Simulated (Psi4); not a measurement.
**C4H10 (butane), step by step**

Wanted: a geometry optimisation (singlet C4H10, MP2/def2-SVP), then a single-point energy (doublet [C4H10]+, UMP2/def2-SVP), then a structure relaxation (doublet [C4H10]+, UMP2/def2-SVP), then a single-point energy (singlet C4H10, MP2/def2-SVP) of C4H10. 

The results are computed with Psi4 1.11.

**What is known from experiment.**

n-Butane, C₄H₁₀, free molecule: measured energies

Q: What is its enthalpy of formation?
A: For the gas at 298 K, reference works give −125.7 kJ/mol [2] and −126.1 kJ/mol [4]; at 0 K the compiled value is −99.04 kJ/mol [3]. The 0 K value still contains zero-point motion, which makes formation from the elements less exothermic than static energies alone would give.

Q: How much heat does combustion release?
A: Compiled reaction enthalpies for the gas burning to CO₂ and liquid water are −2877.6 kJ/mol [5] and −687.982 kcal/mol, the latter from combustion calorimetry [6]. They agree to about 1 kJ/mol. A calculation on free molecules yields water vapour, so it comes out less exothermic by roughly 44 kJ per mole of water, with five moles formed.

Q: How far apart are the trans and gauche conformers?
A: A compiled experimental value places gauche 0.97 ± 0.05 kcal/mol above trans [8]. This is an older result and looks high: later gas-phase measurements give about 0.67 kcal/mol.

Q: What hinders rotation about the central C–C bond?
A: An older compiled value, apparently for the lower barrier (trans to gauche), is 17.2 ± 1.7 kJ/mol [7]. It looks high: later work puts this barrier at roughly 14 to 15 kJ/mol.

Q: Does the molecule bind a positron?
A: Yes. Resonant annihilation in low-pressure gas gives a binding energy of 37 ± 3 meV [1].

Sources

[1] "Effect of chlorination on positron binding to hydrocarbons: experiment and theory" (2021, arXiv:2104.05338)
[2] a printed reference work, on hydrocarbon photochemistry in outer planet atmospheres
[3] a printed reference work, on standard thermodynamic properties of substances
[4] a printed reference work, on standard thermodynamic properties of inorganic and organic substances
[5] a printed reference work, on combustion and vaporisation enthalpies of simple compounds
[6] a printed reference work, on heats of combustion of organic compounds
[7] a printed reference work, on pi bonding and geometry of small molecules
[8] a printed reference work, on molecular mechanics, torsional barriers and conformational energies

The runs below aren't set against these values.

### 1 Starting point

C4H10: 14 atoms, total charge 0, spin state singlet. SMILES: `CCCC`. All atoms were displaced at random from a relaxed shape. The run starts from this shape.

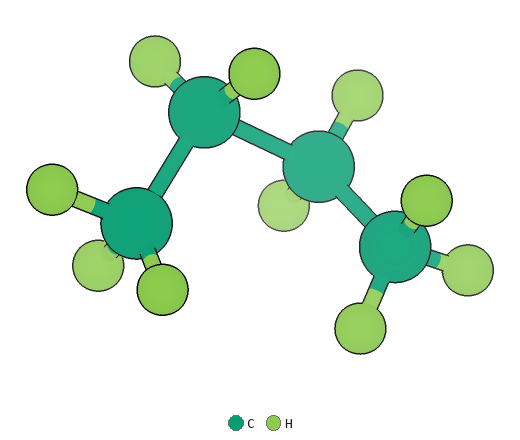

The structure, seen from a chosen angle (carbon teal, hydrogen green).

### 2 A geometry optimisation at MP2/def2-SVP (density fitting, density fitting for correlation) (run 1)

Contents of calc.dat:

```
memory 1600 mb

molecule m {
  0 1
  C     -0.840725     0.759719     1.047085
  C      0.392067    -0.196147     1.068370
  C      0.870046    -0.209015    -0.502668
  C     -0.044756    -0.580985    -1.549831
  H     -1.770296     0.642371     0.543213
  H     -1.262597     0.793252     2.172376
  H     -0.567265     1.743039     0.910879
  H      1.036438     0.091761     1.719866
  H      0.069173    -1.269425     1.089848
  H      1.781931    -0.698637    -0.489481
  H      1.278706     0.802778    -0.681494
  H      0.398597    -0.616975    -2.495046
  H     -0.866594     0.054209    -1.716721
  H     -0.398326    -1.606874    -1.298799
  units angstrom
  symmetry c1
}

set {
  basis           def2-SVP
  num_frozen_docc 4
}

e, wfn = opt('mp2', return_wfn=True)
```

Launch:

```sh
psi4 calc.dat calc.out -n 1
```

calc.out:

```text
[...]
  Running in c1 symmetry.
[...]
  Nuclear repulsion =  133.046600110105004
[...]
  Multiplicity = 1
[...]
  Nalpha       = 17
  Nbeta        = 17
[...]
    Number of basis functions: 106
[...]
   @DF-RHF iter   1:  -156.96994569927313   -3.23921e-01   4.35035e-03 ADIIS/DIIS
[...]
   @DF-RHF iter   9:  -157.18718780294293    0.00000e+00   3.05622e-11 DIIS
[...]
  @DF-RHF Final Energy:  -157.18718780294293
   => Energetics <=
    Nuclear Repulsion Energy =            132.4004957111456520
    One-Electron Energy =                -472.5745218794550624
    Two-Electron Energy =                 182.9868383653664807
    Total Energy =                       -157.1871878029429297
[...]
 Multipole Moments:
 ------------------------------------------------------------------------------------
     Multipole            Electronic (a.u.)      Nuclear  (a.u.)        Total (a.u.)
 ------------------------------------------------------------------------------------
 L = 1.  Multiply by 2.5417464519 to convert [e a0] to [Debye]
 Dipole X            :          0.7997729           -0.7847700            0.0150029
 Dipole Y            :         -0.1906874            0.1871094           -0.0035781
 Dipole Z            :          0.3405935           -0.3342199            0.0063735
 Magnitude           :                                                    0.0166887
[...]
  -Total Gradient:
     Atom            X                  Y                   Z
    ------   -----------------  -----------------  -----------------
       1        0.000018543495    -0.000087490824     0.000022166550
       2       -0.000118109527    -0.000089234144    -0.000127147531
       3       -0.000004706108     0.000006979034     0.000053666753
       4       -0.000060676984    -0.000018344993    -0.000008181203
       5       -0.000025302919     0.000003735756    -0.000014667614
       6       -0.000021730167     0.000020116883     0.000022405361
       7        0.000020908942     0.000066769102    -0.000008575283
       8        0.000095575413     0.000055518255     0.000081866141
       9        0.000016358608     0.000025421439    -0.000007605627
      10        0.000042149156    -0.000004353694    -0.000001568167
      11        0.000005579710     0.000003108502     0.000003863322
      12        0.000018844791    -0.000018493817    -0.000036021693
[...]
    Final optimized geometry and variables:
    Molecular point group: c1
    Full point group: C1
    Geometry (in Angstrom), charge = 0, multiplicity = 1:
    C           -0.927516613619     0.807945118640     1.125029773862
    C            0.249388276600    -0.143715722487     0.937120798293
    C            0.854133792205    -0.118180257290    -0.466705344262
    C           -0.105699979044    -0.562811773518    -1.565503343669
    H           -1.781298016849     0.533303131386     0.489758364349
    H           -1.278582658930     0.805753247372     2.166921792017
    H           -0.639771238605     1.839794711282     0.870793920390
    H            1.036022078312     0.107841473669     1.667385353010
    H           -0.068329079815    -1.173898927300     1.172879454807
    H            1.744911932374    -0.767253125284    -0.481739792843
    H            1.215680187572     0.901673891625    -0.683773225192
[...]
```

The script printed:

```text
Optimizer: Optimization complete!
```

It took 26 s on 1 thread of Intel Xeon 6975P-C (Granite Rapids), shared host; peak memory 0.35 GiB.

Step by step:

```
step  energy from the first frame kept (eV)  largest force (eV/Å)
   0                                 0.0000               12.3678
   1                                -1.5523                4.0821
   2                                -1.9071                0.9836
   3                                -1.9438                0.2745
   4                                -1.9459                0.0821
   5                                -1.9462                0.0246
   6                                -1.9462                0.0107
   7                                -1.9463                0.0148
   8                                -1.9463                0.0100
```

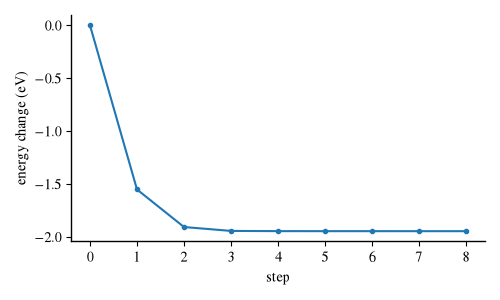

Energy along the run.

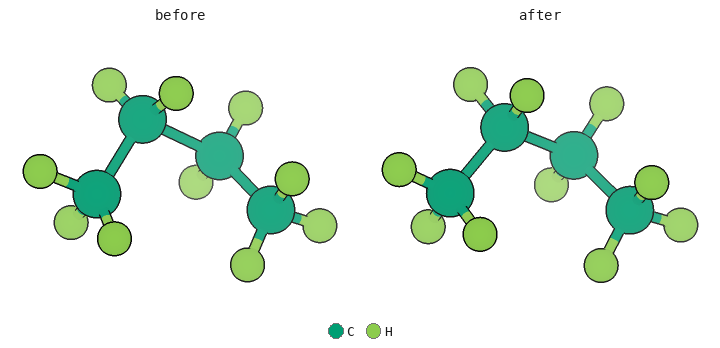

Before and after, at one scale.

After the run. Bond lengths: C1–C2 1.525 Å, C2–C3 1.529 Å, C3–C4 1.525 Å, C1–H5 1.099 Å, C1–H6 1.099 Å, C1–H7 1.101 Å, C2–H8 1.102 Å, C2–H9 1.104 Å, C3–H10 1.102 Å, C3–H11 1.104 Å, C4–H12 1.099 Å, C4–H13 1.099 Å, C4–H14 1.101 Å. Some angles: C1–C2–C3 114.1°, C2–C3–C4 114.1°, C1–C2–H8 109.1°, C1–C2–H9 109.5°, C3–C2–H8 108.8°, C3–C2–H9 109.0°, C2–C1–H5 111.9°, C2–C1–H6 111.2°, C2–C1–H7 110.8°, C2–C3–H10 108.8°.

### 3 The doublet cation: a single-point energy at UMP2/def2-SVP (density fitting, density fitting for correlation) (run 2)

Contents of c4h10.inp:

```
memory 1.6 GB

molecule {
  1 2
  C     -0.854908     0.760042     1.133780
  C      0.321997    -0.191619     0.945871
  C      0.926743    -0.166084    -0.457955
  C     -0.033091    -0.610715    -1.556753
  H     -1.708689     0.485400     0.498509
  H     -1.205974     0.757850     2.175672
  H     -0.567162     1.791891     0.879544
  H      1.108631     0.059938     1.676135
  H      0.004280    -1.221802     1.181630
  H      1.817521    -0.815156    -0.472990
  H      1.288289     0.853771    -0.675023
  H      0.469865    -0.646617    -2.533775
  H     -0.889333     0.071626    -1.652354
  H     -0.428454    -1.616343    -1.346360
}

set {
  basis def2-SVP
  reference uhf
  num_frozen_docc 4
}

energy_value, wavefunction = energy('mp2', return_wfn=True)
print_variables()
```

Launch:

```sh
psi4 c4h10.inp c4h10.out -n 1
```

c4h10.out:

```text
[...]
  Running in c1 symmetry.
[...]
  Nuclear repulsion =  132.400492550704286
[...]
  Multiplicity = 2
[...]
  Nalpha       = 17
  Nbeta        = 16
[...]
    Number of basis functions: 106
[...]
   @DF-UHF iter   1:  -156.65430649101231   -7.90420e-02   3.45298e-03 ADIIS/DIIS
[...]
   @DF-UHF iter  50:  -156.76072096812914    3.68914e-11   4.91787e-09 DIIS
[...]
   @S^2 Observed:                7.655074198E-01
[...]
    Orbital Energies [Eh]
    ---------------------
    Alpha Occupied:
       1A    -11.490827     2A    -11.490266     3A    -11.438912
       4A    -11.438715     5A     -1.326035     6A     -1.208920
       7A     -1.098999     8A     -1.033105     9A     -0.890576
      10A     -0.863556    11A     -0.826391    12A     -0.771429
      13A     -0.748323    14A     -0.742549    15A     -0.728261
      16A     -0.699496    17A     -0.696911
    Alpha Virtual:
      18A     -0.019602    19A      0.015351    20A      0.029699
      21A      0.040945    22A      0.062821    23A      0.078725
      24A      0.098147    25A      0.103530    26A      0.108608
[...]
  @DF-UHF Final Energy:  -156.76072096812914
   => Energetics <=
    Nuclear Repulsion Energy =            132.4004925507042856
    One-Electron Energy =                -464.4853980978518848
    Two-Electron Energy =                 175.3241845790184925
    Total Energy =                       -156.7607209681291351
  UHF NO Occupations:
  HONO-2 :   15  A 1.9987060
  HONO-1 :   16  A 1.9959170
  HONO-0 :   17  A 1.0000000
  LUNO+0 :   18  A 0.0040830
  LUNO+1 :   19  A 0.0012940
[...]
 Multipole Moments:
 ------------------------------------------------------------------------------------
     Multipole            Electronic (a.u.)      Nuclear  (a.u.)        Total (a.u.)
 ------------------------------------------------------------------------------------
 L = 1.  Multiply by 2.5417464519 to convert [e a0] to [Debye]
 Dipole X            :          1.2255200           -0.7847697            0.4407504
 Dipole Y            :         -0.2909073            0.1871106           -0.1037967
 Dipole Z            :          0.5231208           -0.3342214            0.1888994
 Magnitude           :                                                    0.4906298
[...]
```

Run time: 4.2 s. Hardware: 1 thread of Intel Xeon 6975P-C (Granite Rapids), shared host; peak memory 0.23 GiB.

(Continued in part 2 of 2.)
